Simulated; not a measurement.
**InP (F-43m): band structure, by script**

Does InP (F-43m) have a gap, and where are its band edges? Wanted for InP (F-43m): a band structure.

The COD entry's cell or inner coordinates are ideal or old and differ from later refinements, so a difference from it is no clean test against experiment.

Computed with the Python package of the program. Level of theory: DFT PBEsol, plane waves, PAW.

**Experimental background.**

From a printed reference work, data compilation, for a bulk crystal of InP at 1.6 K: band gap 1.4236 eV (direct).

How close the calculation comes is told below.

### Step 1. The structure

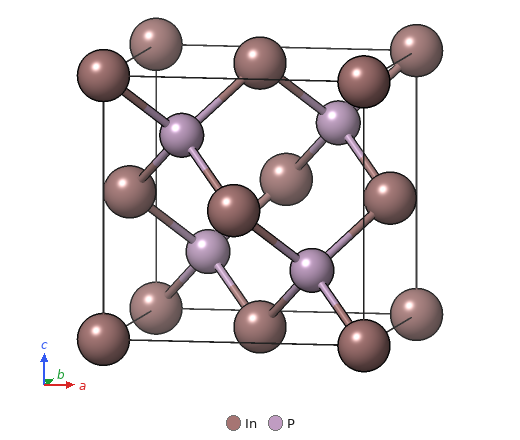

The starting structure, viewed slightly off an axis; indium brown, phosphorus pink. The cell is the conventional one. Atoms on cell faces are repeated.

The script holds or builds the structure itself.

### Step 2. Script

Contents of bands_inp.py:

```python
"""Bands of InP along a path through the zone."""

import warnings

import dft as az
import matplotlib.pyplot as plt
import numpy as np

config = {
    "kmesh": (6, 6, 6),
    "scf_tol": 1e-09,
    "functional": "PBEsol",
    "filling": "Fixed",
    "n_empty": 8,
}


def main() -> None:
    warnings.simplefilter("ignore", az.DeckWarning)

    lattice = az.Lattice.of(
        (0.0, 2.9305, 2.9305),
        (2.9305, 0.0, 2.9305),
        (2.9305, 2.9305, 0.0),
    )
    sites = [
        ("In", (0.0, 0.0, 0.0)),
        ("P", (0.25, 0.25, 0.25)),
    ]
    xtal = az.Crystal(lattice=lattice)
    for symbol, position in sites:
        xtal = xtal.atom(symbol, position)

    # high-symmetry points in fractions of the reciprocal vectors
    path = [
        ("K", (-0.375, 0.0, 0.375)),
        ("G", (0.0, 0.0, 0.0)),
        ("L", (0.0, 0.0, 0.5)),
        ("W", (-0.5, -0.25, 0.25)),
        ("X", (-0.5, -0.5, 0.0)),
    ]
    setup = (
        xtal.calculation()
        .kpoints(*config["kmesh"])
        .scf(tolerance=config["scf_tol"])
        .pseudopotentials("paw")
        .functional(config["functional"])
        .occupations(config["filling"])
        .band_structure([point for _, point in path], intervals=10)
        .scf(extra_bands=config["n_empty"])
        .density_of_states(method="smearing", broadening_width=0.15, nscf_kmesh_spacing=0.24)
        .band_table()
    )
    done = setup.run(threads=1, backend="cpu")
    r = done.report

    energy = r["free_energy_ev"]
    print("F of the InP cell: {:.6f} eV = {:.6f} Ry = {:.6f} Ha".format(energy, energy / 13.605693, energy / 27.211386))
    print("Fermi level {:.4f} eV, {} k-points, {} symmetry operations".format(r["fermi_energy_ev"], r["n_kpoints"], r["n_symmetry_ops"]))

    dos = done.density_of_states()
    energy = np.asarray(dos.energies_ev) - dos.fermi_ev
    top = min(levels[-1] for levels in r["eigenvalues_ev"]) - dos.fermi_ev  # the computed bands end here
    for spin, channel in enumerate(dos.channels):
        g = np.asarray(channel.g_bin_mean_per_ev)
        peak = np.where(np.abs(energy) < 8, g, 0).argmax()
        print(f"channel {spin}: g(E_F) = {np.interp(0.0, energy, g):.3f} states/eV, highest peak within 8 eV {g[peak]:.2f} at {energy[peak]:.2f} eV")
    grid = np.arange(-10, min(6, top), 0.5)
    columns = [grid] + [np.interp(grid, energy, ch.g_bin_mean_per_ev) for ch in dos.channels]
    np.savetxt("dos_inp.dat", np.column_stack(columns), fmt="%.3f", header="E-EF (eV), states/eV by channel")

    bands = done.band_structure()
    fermi = bands.fermi_energy_ev
    print(f"zero of the bands: {fermi:.3f} eV, the Fermi level found on the SCF mesh")
    reciprocal = 2 * np.pi * np.linalg.inv(done.lattice.cell_ang).T
    steps = np.linalg.norm(np.diff(bands.kpoints_frac @ reciprocal, axis=0), axis=1)
    distance = np.concatenate([[0], np.cumsum(steps)])
    fig, ax = plt.subplots(figsize=(5, 4))
    for channel, colour in zip(bands.channels, ("C0", "C3")):
        ax.plot(distance, channel.eigenvalues_ev - fermi, colour, lw=1)
    ax.set_xticks(distance[::10], [label for label, _ in path])
    ax.set(ylim=(-6, 6), ylabel="E - E_F (eV)", xlim=(0, distance[-1]))
    ax.grid(axis="x")
    fig.savefig("bands.png", dpi=100)
    first = bands.channels[0].eigenvalues_ev - fermi
    near = np.argsort(np.abs(first.mean(axis=0)))[:4]
    for band in sorted(near):
        print(f"band {band + 1}: {first[:, band].min():.3f} to {first[:, band].max():.3f} eV")


if __name__ == "__main__":
    main()
```

### Step 3. The calls as engine input

The engine receives this input:

```yaml
crystal:
  lattice:
    - [0.0, 2.9305, 2.9305]
    - [2.9305, 0.0, 2.9305]
    - [2.9305, 2.9305, 0.0]
  atoms:
    - { symbol: In, position: [0.0, 0.0, 0.0] }
    - { symbol: P, position: [0.25, 0.25, 0.25] }
kpoints:
  mp_grid:
    grid: [6, 6, 6]
  band_path:
    path:
      - [-0.375, 0.0, 0.375]
      - [0.0, 0.0, 0.0]
      - [0.0, 0.0, 0.5]
      - [-0.5, -0.25, 0.25]
      - [-0.5, -0.5, 0.0]
    npoints: 10
hamiltonian:
  xc: pbesol
  pseudopotentials:
    kind: paw
scf:
  n_extra_bands: 8
  convergence:
    dr2_threshold: 1.0e-09
  occupations:
    method: fixed
output:
  dos:
    method:
      smearing:
        sigma: 0.15
    nscf_kmesh:
      kspacing: 0.24
  eigenvalues: true
```

### Step 4. Launch

Command:

```bash
$ python bands_inp.py
```

Output:

```text
F of the InP cell: -6265.852508 eV = -460.531669 Ry = -230.265835 Ha
Fermi level 6.9006 eV, 16 k-points, 24 symmetry operations
channel 0: g(E_F) = 0.105 states/eV, highest peak within 8 eV 2.63 at 3.12 eV
zero of the bands: 6.901 eV, the Fermi level found on the SCF mesh
band 8: -3.453 to 0.000 eV
band 9: -2.967 to 0.000 eV
band 10: 0.614 to 4.191 eV
band 11: 2.162 to 5.092 eV
```

Run time: 5.8 s. Hardware: 1 thread of Arm Neoverse V1, shared host; peak memory 0.38 GiB.

File dos_inp.dat afterwards:

```text
# E-EF (eV), states/eV by channel
-10.000 0.760
-9.500 1.423
-9.000 0.413
-8.500 0.000
-8.000 0.000
-7.500 0.000
-7.000 0.000
-6.500 0.000
-6.000 0.034
-5.500 2.291
-5.000 1.003
-4.500 0.506
-4.000 0.502
-3.500 0.300
-3.000 1.027
-2.500 1.097
-2.000 1.990
-1.500 1.860
-1.000 1.787
-0.500 0.573
0.000 0.105
0.500 0.008
1.000 0.000
1.500 0.287
2.000 0.463
2.500 1.801
3.000 1.811
3.500 0.896
4.000 1.072
4.500 1.155
5.000 1.274
5.500 1.334
```

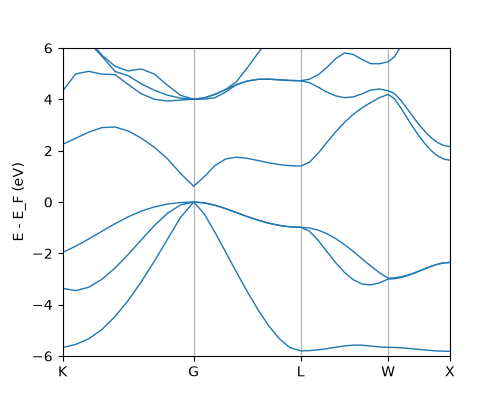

The script's own figure, bands.png.

### Step 5. Size and end state of the run

The report of the run holds:

| item | value |
| --- | --- |
| SCF cycles in all | 7 |
| k-points solved | 16 |
| plane waves | 941 |
| bands | 17 |
| valence electrons | 18 |
| free energy (eV) | -6265.85251 |
| Fermi level (eV) | 6.901 |
| lowest empty less highest filled level on the mesh, by band count (eV) | 0.614 |

### Step 6. The bands that the run computed

The run's results hold a band table, bands.tsv.

From bands.tsv, the levels nearest the gap at the path's corners, in eV from the valence-band top:

```
point  band 6  band 7  band 8  band 9  band 10  band 11  band 12  band 13
    K   -9.14   -5.67   -3.36   -1.97     2.24     4.31     7.42     7.44
    Γ  -11.55    0.00    0.00    0.00     0.61     4.01     4.01     4.01
    L   -9.80   -5.80   -0.99   -0.99     1.40     4.72     4.72     6.95
    W   -9.05   -5.66   -3.00   -2.97     4.19     4.34     5.47     6.07
    X   -9.13   -5.82   -2.35   -2.35     1.63     2.16     9.09     9.51
```

Highest filled and lowest empty level along the path:

```
distance (1/Å)  highest filled (eV)  lowest empty (eV)
          0.00                -1.97               2.24
          0.45                -0.85               2.92
          0.91                -0.08               1.68
          1.32                -0.13               1.43
          1.69                -0.71               1.62
          2.07                -0.99               1.40
          2.37                -1.43               2.73
          2.67                -2.49               3.87
          2.93                -2.92               3.68
          3.15                -2.59               2.26
          3.36                -2.35               1.63
```

### Step 7. Outcome

| quantity | value |
| --- | --- |
| free energy | -6265.8525 eV (-3132.9263 eV/atom) |
| gap on the path | 0.61 eV, direct |
| valence top / conduction bottom | at Γ / at Γ |

What this shows: Along this path the gap is 0.61 eV and direct, from the valence top at Γ to the conduction bottom at Γ. Measured gap of InP: 1.4236 eV (direct; 1.6 K; a printed reference work, data compilation). This calculation gives 0.61 eV (-56.9 %). Semilocal functionals underestimate gaps, which is the main cause of such a shortfall; excitons and temperature, left out, lower measured gaps and so can't explain it. Notes:
- The zero of the levels is a convention of the potentials, so an absolute Fermi energy is no work function.
- Of the deposited cell: the entry's cell lengths or inner coordinates differ somewhat from later room-temperature determinations.
- The crystal has a gap of about 0.61 eV on the mesh; any density of states at or just above the Fermi level is the tail of the broadening.
- Gaps and levels are Kohn-Sham values on a finite set of k-points, without spin-orbit coupling.
- The density of states is complete only as far up as bands were computed.
